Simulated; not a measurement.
# KI (Fm-3m): Wannier functions of the valence bands, by script

The task is Wannier functions of the valence bands, for KI (Fm-3m).

Program: the Python package of the program. Level of theory: DFT LDA, plane waves, PAW. These are calculated values, not measurements.

**The experiment to reproduce.**

From a printed reference work, monograph, for a bulk crystal of KI: band gap 6.32 eV.

The runs below are set against these values where they give the same quantity.

**1. The system**

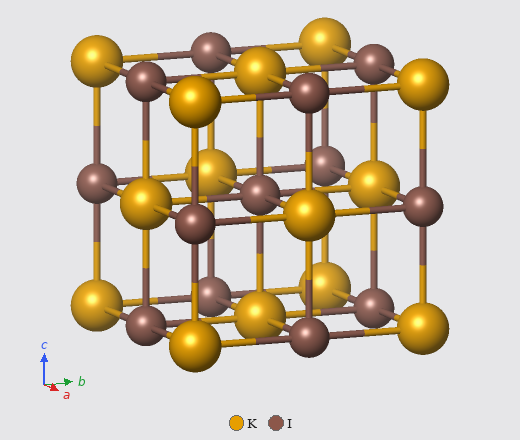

The starting structure, viewed slightly off an axis; potassium amber, iodine brown. The cell is the conventional one. Atoms on cell faces are repeated.

The script holds or builds the structure itself.

**2. The script**

File run_wannier.py:

```python
# -*- coding: utf-8 -*-
from pathlib import Path

import dft as az
import tomllib

structure = (
    az.Lattice.of((0.0, 3.532775, 3.532775), (3.532775, 0.0, 3.532775), (3.532775, 3.532775, 0.0))
    .atom('K', (0.0, 0.0, 0.0))
    .atom('I', (0.5, 0.5, 0.5))
)

calculation = (
    structure.calculation()
    .scf(extra_bands=12)
    .kpoints(spacing=0.4)
    .basis(420, xc_grid=1)
    .mixing('anderson')
    .functional('LDA')
    .occupations('fixed')
    .wannier(mesh=(3, 3, 3), projections=[az.TrialShell('I', 'p')], minimise=True)
)
outcome = calculation.run(threads=1, runs_dir='w90')
spreads = tomllib.loads(Path(outcome.output_folder, 'results', 'wannier.spreads.toml').read_text())
print('converged:', spreads['converged'], 'in', spreads['n_iter'], 'steps; least projectability', round(spreads['least_projectability'], 3))
print('invariant, diagonal, off-diagonal spread (A^2):', *(round(spreads[k], 4) for k in ('omega_i_ang2', 'omega_d_ang2', 'omega_od_ang2')))
for function in spreads['wannier']:
    print('centre', [round(v, 3) for v in function['r']], 'spread', round(function['spread'], 4))
```

**3. The input behind the calls**

The package turns the script's settings into the engine's input:

```yaml
crystal:
  lattice:
    - [0.0, 3.532775, 3.532775]
    - [3.532775, 0.0, 3.532775]
    - [3.532775, 3.532775, 0.0]
  atoms:
    - { symbol: K, position: [0.0, 0.0, 0.0] }
    - { symbol: I, position: [0.5, 0.5, 0.5] }
basis:
  ecutwfc: 420.0
  xc_grid: 1
kpoints:
  mp_grid:
    kspacing: 0.4
hamiltonian:
  xc: lda
scf:
  n_extra_bands: 12
  mixing:
    algorithm: anderson
  occupations:
    method: fixed
output:
  wannier:
    kmesh: [3, 3, 3]
    projections:
      - { species: I, l: p }
    minimise: true
```

**4. Launch**

Command:

```console
> python run_wannier.py
```

Standard output:

```text
converged: True in 20 steps; least projectability 0.978
invariant, diagonal, off-diagonal spread (A^2): 6.3694 0.0 0.0529
centre [3.533, 3.533, 3.533] spread 2.1408
centre [3.533, 3.533, 3.533] spread 2.1408
centre [3.533, 3.533, 3.533] spread 2.1408
```

Wall time 2.7 s (1 thread of Arm Neoverse V2, shared host); peak memory 0.34 GiB.

Lines on the test bed's own set-up are left out of the output.

A comment line of the script is reworded here; the code is as run.

**5. Size and end state of the run**

The report of the run holds:

```tsv
item	value
SCF cycles in all	6
k-points solved	8
plane waves	1759
bands	25
valence electrons	26
free energy (eV)	-8855.05509
Fermi level (eV)	2.000
lowest empty less highest filled level on the mesh, by band count (eV)	3.605
```

**6. What came out**

| quantity | value |
| --- | --- |
| free energy | -8855.0551 eV (-4427.5275 eV/atom) |
| gap on the mesh | 3.61 eV |
| invariant spread of the Wannier set | 6.3694 Å² |

In words: On the mesh the gap is 3.61 eV; the true edges may lie between its points. Measured gap of KI: 6.32 eV (a printed reference work, monograph). This calculation gives 3.61 eV (-43.0 %). Semilocal functionals underestimate gaps, which is the main cause of such a shortfall; excitons and temperature, left out, lower measured gaps and so can't explain it.
